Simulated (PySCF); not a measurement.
# CO2 (carbon dioxide): HF/3-21G

Aim: the vertical ionisation energy of CO2 (carbon dioxide) at HF/3-21G, from 2 runs. 

Program for the calculation: PySCF 2.14.0.

6 further runs of the same task are left out: 6 set aside as unsound or not needed.

**Experimental background.**

High-resolution infrared absorption of the gas in a long-path cell gives band centres for ¹²C¹⁶O₂ of 1932.477 ± 0.004 cm⁻¹ (3ν₂) and 2076.890 ± 0.003 cm⁻¹ (ν₁+ν₂), two levels mixed by Fermi resonance [2]. The second lies a few hundredths of a cm⁻¹ above the position calculated in the same paper from earlier constants [2], more than its quoted error but immaterial for electronic structure. In ¹³C¹⁶O₂ the ν₁+ν₂ band is at 2037.093 ± 0.006 cm⁻¹ [2]. Hot bands of ¹²C¹⁶O₂, which are differences between excited levels, lie at 2093.356 ± 0.004 and 2129.769 ± 0.005 cm⁻¹ [2].

Rotational constants of the excited ¹²C¹⁶O₂ levels, for the c and d components of the l-doublets, are 0.390723 and 0.391677 cm⁻¹ (3ν₂) and 0.390377 and 0.391311 cm⁻¹ (ν₁+ν₂) [2]. The c component of ν₁+ν₂ in ¹³C¹⁶O₂ has 0.39004 cm⁻¹ [2], almost unchanged because carbon sits at the centre of mass. None of these is an equilibrium constant.

Coherent Raman spectra taken in a laminar methane/air diffusion flame show the ν₁/2ν₂ Fermi dyad at 1285 and 1388 cm⁻¹, with hot-band peaks at 1265 and 1409 cm⁻¹ [13]. Neither main peak is a pure symmetric stretch; the harmonic frequency falls between them.

Reference works give a C=O length of 1.162 Å from spectroscopy [9], an average dipole polarizability of 2.911 × 10⁻²⁴ cm³ [11] and a proton affinity of 540.5 kJ/mol [12]. For the gas they give a formation enthalpy of −94.1 kcal/mol at 298 K [4], a standard entropy of 213.6 J/(mol K) [14] and a room-temperature Cv of 6.86 cal/(mol K) [5].

Oxygen K-edge energies come from photoion yield, calibrated on X-ray emission of helium-like nitrogen, and carry ±0.04 eV. The main resonance is a barely resolved blend, fitted with O 1s→π* at 535.334 eV and a component tentatively assigned to 3sσ at 535.582 eV [3]. Rydberg peaks follow at 538.487 eV (3pπu) and 539.595 eV (3dπg) [8]. Between them, 538.720 eV is a blend of 3pσu and 3pπu, while 538.908 and 539.197 eV are both assigned to 4sσg with 3pσu [3], so these three test single transitions less sharply.

Complexation energies converted from infrared enthalpies in liquid argon are −19.8 ± 0.8 kJ/mol with trimethylamine, averaged over ¹²CO₂ and ¹³CO₂ [10], and −16.6 ± 0.8 kJ/mol with dimethyl ether, quoted from earlier work [10].

Two-photon photoelectron spectra from an X-ray laser put the double core-hole ionisation potentials at 1173.2 ± 1.6 eV (both holes in one O 1s shell) and 848.6 ± 1.6 eV (one each in O 1s and C 1s) [6]. Electron coincidence measurements place the former 3.75 ± 0.4 eV below its counterpart in CO [7].

The most doubtful value is the change of ¹³C shielding caused by helium at room temperature, 2.47 ± 0.21 ppm mL/mol after subtraction of an estimated bulk susceptibility term [1]. It stands well above the calculation in the same paper [1], by more than the errors given for the two.

Sources

[1] "Weak intermolecular interactions in gas-phase NMR" (2011, arXiv:1107.5261)
[2] "Absorption Bands of Carbon Dioxide From 5.3 to 4.6 Microns" (1963, doi:10.6028/jres.067A.020)
[3] "A new benchmark of soft X-ray transition energies of Ne, CO2, and SF6: paving a pathway towards ppm accuracy" (2022, doi:10.1140/epjd/s10053-022-00355-0)
[4] a printed reference work, on thermochemistry and bonding of p-block element oxides
[5] a printed reference work, on kinetic theory and specific heats of gases
[6] "Experimental Verification of the Chemical Sensitivity of Two-Site Double Core-Hole States Formed by an X-ray FEL" (2012, arXiv:1205.0423)
[7] "Specific chemical bond relaxation unravelled by analysis of shake-up satellites in the oxygen single site double core hole spectrum of CO$_2$" (2021, arXiv:2105.13918)
[8] "A new benchmark of soft X-ray transition energies of Ne, CO$_2$, and SF$_6$: paving a pathway towards ppm accuracy" (2022, arXiv:2203.03725)
[9] a printed reference work, on spectroscopic constants of small gas molecules
[10] "A Combined Experimental/Quantum-Chemical Study of Tetrel, Pnictogen, and Chalcogen Bonds of Linear Triatomic Molecules" (2021, doi:10.3390/molecules26226767)
[11] a printed reference work, on average electric dipole polarizabilities of molecules
[12] a printed reference work, on gas-phase proton affinities of small molecules
[13] "The ro-vibrational $\nu_2$ mode spectrum of methane investigated by ultrabroadband coherent Raman spectroscopy" (2023, arXiv:2307.12740)
[14] a printed reference work, on thermochemical and physical properties of inorganic compounds

This is context; the session makes no direct comparison.

### 1 Starting point

CO2: 3 atoms, total charge 0, spin state singlet. As SMILES, `O=C=O`. The shape is that of a GFN2-xTB optimisation.

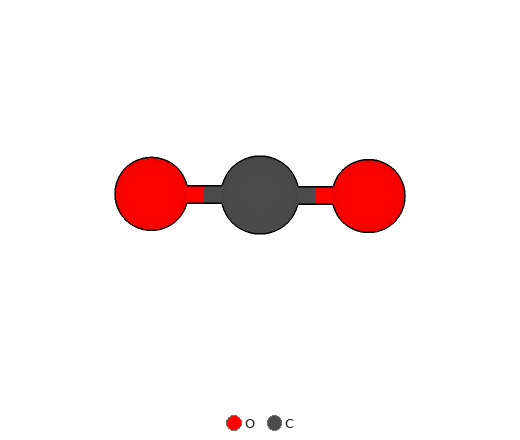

Viewed from a chosen angle; oxygen red, carbon dark grey.

### 2 The energy at HF/3-21G

calc.py

```python
# O=C=O
from pyscf import gto, scf

mol = gto.M(
    atom='O 0.367370 -1.079490 0.087210; C 0.000170 0.000090 0.000100; O -0.367540 1.079400 -0.087300',
    max_memory=1860,
    basis='3-21g',
    charge=0,
    verbose=4,
)

mf = scf.RHF(mol)
mf.conv_tol = 1e-10
mf.kernel()
if not mf.converged:
    mf = mf.newton().run(mf.mo_coeff, mf.mo_occ)

energy = mf.e_tot
print('E(%s) = %.9f' % ('HF', energy))
```

Started as:

```console
$ OMP_NUM_THREADS=1 python calc.py
```

Output:

```text
PySCF version 2.14.0

[INPUT] num. atoms = 3
[INPUT] num. electrons = 22
[INPUT] charge = 0
[INPUT] spin (= nelec alpha-beta = 2S) = 0
[INPUT] symmetry False subgroup None
[INPUT] Mole.unit = angstrom
[INPUT] Symbol           X                Y                Z      unit          X                Y                Z       unit  Magmom
[INPUT]  1 O      0.367370000000  -1.079490000000   0.087210000000 AA    0.694228686381  -2.039940454207   0.164803015323 Bohr   0.0
[INPUT]  2 C      0.000170000000   0.000090000000   0.000100000000 AA    0.000321253441   0.000170075351   0.000188972612 Bohr   0.0
[INPUT]  3 O     -0.367540000000   1.079400000000  -0.087300000000 AA   -0.694549939823   2.039770378856  -0.164973090675 Bohr   0.0

nuclear repulsion = 59.2289582621296
number of shells = 15
number of NR pGTOs = 45
number of NR cGTOs = 27
basis = 3-21g
ecp = {}

******** <class 'pyscf.scf.hf.RHF'> ********
method = RHF
initial guess = minao
damping factor = 0
level_shift factor = 0
DIIS = <class 'pyscf.scf.diis.CDIIS'>
diis_start_cycle = 1
diis_space = 8
diis_damp = 0
SCF conv_tol = 1e-10
SCF conv_tol_grad = None
SCF max_cycles = 50
direct_scf = True
direct_scf_tol = 1e-13
Set gradient conv threshold to 1e-05
Initial guess from minao.
init E= -187.19443419491
  HOMO = -0.468596832137853  LUMO = 0.163031852073074  gap/eV = 17.18749
cycle= 1 E= -186.444783400603  delta_E= 0.75  |g|= 0.747  |ddm|= 2.07
  HOMO = -0.498605750593098  LUMO = 0.173286967642574  gap/eV = 18.28313
cycle= 2 E= -186.520935064342  delta_E= -0.0762  |g|= 0.481  |ddm|= 0.706
  HOMO = -0.533353477452631  LUMO = 0.209449773616037  gap/eV = 20.21271
cycle= 3 E= -186.560327254076  delta_E= -0.0394  |g|= 0.0315  |ddm|= 0.262
  HOMO = -0.521083782971416  LUMO = 0.222808607581374  gap/eV = 20.24234
cycle= 4 E= -186.560565781123  delta_E= -0.000239  |g|= 0.00669  |ddm|= 0.0273
  HOMO = -0.522212613085253  LUMO = 0.221212186892273  gap/eV = 20.22962
cycle= 5 E= -186.56058656201  delta_E= -2.08e-05  |g|= 0.00165  |ddm|= 0.0116
  HOMO = -0.522151135700833  LUMO = 0.221091717071049  gap/eV = 20.22467
cycle= 6 E= -186.560587947818  delta_E= -1.39e-06  |g|= 0.000273  |ddm|= 0.0038
  HOMO = -0.522132243569616  LUMO = 0.22114915724982  gap/eV = 20.22572
cycle= 7 E= -186.560587979184  delta_E= -3.14e-08  |g|= 4.75e-05  |ddm|= 0.000486
  HOMO = -0.522129603444878  LUMO = 0.221149449782473  gap/eV = 20.22565
cycle= 8 E= -186.560587979524  delta_E= -3.39e-10  |g|= 2.93e-05  |ddm|= 4.94e-05
  HOMO = -0.522128651398395  LUMO = 0.221149514073385  gap/eV = 20.22563
cycle= 9 E= -186.560587979681  delta_E= -1.58e-10  |g|= 2.24e-06  |ddm|= 2.21e-05
  HOMO = -0.52212868599559  LUMO = 0.221149857989774  gap/eV = 20.22564
cycle= 10 E= -186.560587979683  delta_E= -1.25e-12  |g|= 1.22e-07  |ddm|= 2.36e-06
  HOMO = -0.522128690147646  LUMO = 0.221149869103919  gap/eV = 20.22564
Extra cycle  E= -186.560587979682  delta_E= 1.71e-13  |g|= 4.34e-08  |ddm|= 1.29e-07
converged SCF energy = -186.560587979682
E(HF) = -186.560587980
```

Wall time 0.66 s (1 thread of Arm Neoverse V1, shared host); peak memory 0.1 GiB.

### 3 The doublet cation

job.py

```python
from pyscf import gto, scf

system = gto.Mole()
system.atom = 'O 0.367370 -1.079490 0.087210; C 0.000170 0.000090 0.000100; O -0.367540 1.079400 -0.087300'
system.verbose = 4
system.basis = '3-21g'
system.spin = 1
system.max_memory = 1860
system.charge = 1
system.build()

hf = scf.UHF(system)
hf.conv_tol = 1e-10
hf.kernel()
if not hf.converged:
    hf = hf.newton().run(hf.mo_coeff, hf.mo_occ)

e_final = hf.e_tot
print('E(%s) = %.9f' % ('HF', e_final))
```

Started as:

```console
$ OMP_NUM_THREADS=1 python job.py
```

Output:

```text
PySCF version 2.14.0

[INPUT] num. atoms = 3
[INPUT] num. electrons = 21
[INPUT] charge = 1
[INPUT] spin (= nelec alpha-beta = 2S) = 1
[INPUT] symmetry False subgroup None
[INPUT] Mole.unit = angstrom
[INPUT] Symbol           X                Y                Z      unit          X                Y                Z       unit  Magmom
[INPUT]  1 O      0.367370000000  -1.079490000000   0.087210000000 AA    0.694228686381  -2.039940454207   0.164803015323 Bohr   0.0
[INPUT]  2 C      0.000170000000   0.000090000000   0.000100000000 AA    0.000321253441   0.000170075351   0.000188972612 Bohr   0.0
[INPUT]  3 O     -0.367540000000   1.079400000000  -0.087300000000 AA   -0.694549939823   2.039770378856  -0.164973090675 Bohr   0.0

nuclear repulsion = 59.2289582621296
number of shells = 15
number of NR pGTOs = 45
number of NR cGTOs = 27
basis = 3-21g
ecp = {}

******** <class 'pyscf.scf.uhf.UHF'> ********
method = UHF
initial guess = minao
damping factor = 0
level_shift factor = 0
DIIS = <class 'pyscf.scf.diis.CDIIS'>
diis_start_cycle = 1
diis_space = 8
diis_damp = 0
SCF conv_tol = 1e-10
SCF conv_tol_grad = None
SCF max_cycles = 50
direct_scf = True
direct_scf_tol = 1e-13
number electrons alpha = 11  beta = 10
Set gradient conv threshold to 1e-05
init E= -187.19443419491
[... the frontier-level lines of each cycle are left out ...]


cycle= 1 E= -185.947792444285  delta_E= 1.25  |g|= 0.511  |ddm|=  1.5
cycle= 2 E= -186.076015533782  delta_E= -0.128  |g|= 0.244  |ddm|= 0.538
cycle= 3 E= -186.101898113196  delta_E= -0.0259  |g|= 0.0778  |ddm|= 0.163
cycle= 4 E= -186.107795805936  delta_E= -0.0059  |g|= 0.0417  |ddm|= 0.0629
cycle= 5 E= -186.111533878677  delta_E= -0.00374  |g|= 0.0145  |ddm|= 0.0819
cycle= 6 E= -186.111974031863  delta_E= -0.00044  |g|= 0.00449  |ddm|= 0.0334
cycle= 7 E= -186.112012431074  delta_E= -3.84e-05  |g|= 0.00145  |ddm|= 0.00959
cycle= 8 E= -186.112016688456  delta_E= -4.26e-06  |g|= 0.000417  |ddm|= 0.00316
cycle= 9 E= -186.112016906652  delta_E= -2.18e-07  |g|= 0.000226  |ddm|= 0.000629
cycle= 10 E= -186.11201695038  delta_E= -4.37e-08  |g|= 5e-05  |ddm|= 0.000286
cycle= 11 E= -186.112016953689  delta_E= -3.31e-09  |g|= 7.63e-06  |ddm|= 9.13e-05
cycle= 12 E= -186.112016953756  delta_E= -6.78e-11  |g|= 1.65e-06  |ddm|= 1.26e-05
Extra cycle  E= -186.112016953759  delta_E= -2.7e-12  |g|= 7.92e-07  |ddm|= 1.77e-06
converged SCF energy = -186.112016953759  <S^2> = 0.93817972  2S+1 = 2.1800731
E(HF) = -186.112016954
```

It took 0.72 s on 1 thread of Arm Neoverse V1, shared host; peak memory 0.1 GiB.

### 4 Results

At HF/3-21G:

| quantity | value |
| --- | --- |
| singlet CO2: total energy | -186.56059 Eh |
| singlet CO2: dipole moment | 0.00 D |
| singlet CO2: HOMO energy | -14.21 eV |
| singlet CO2: LUMO energy | 6.02 eV |
| singlet CO2: HOMO–LUMO gap | 20.23 eV |
| doublet cation: total energy | -186.11202 Eh |
| doublet cation: HOMO energy (highest over α and β) | -24.59 eV |
| doublet cation: LUMO energy (lowest over α and β) | -10.35 eV |
| doublet cation: ⟨S²⟩ | 0.938 |
| vertical ionisation energy (to the doublet cation) | 12.206 eV |

In words: The vertical ionisation energy comes to 12.21 eV (1178 kJ/mol). The negative HOMO energy of the first species, 14.21 eV, lies 2.00 eV above that difference. ⟨S²⟩ (doublet cation) is 0.94 where a pure doublet has 0.75: the reference is spin-contaminated.
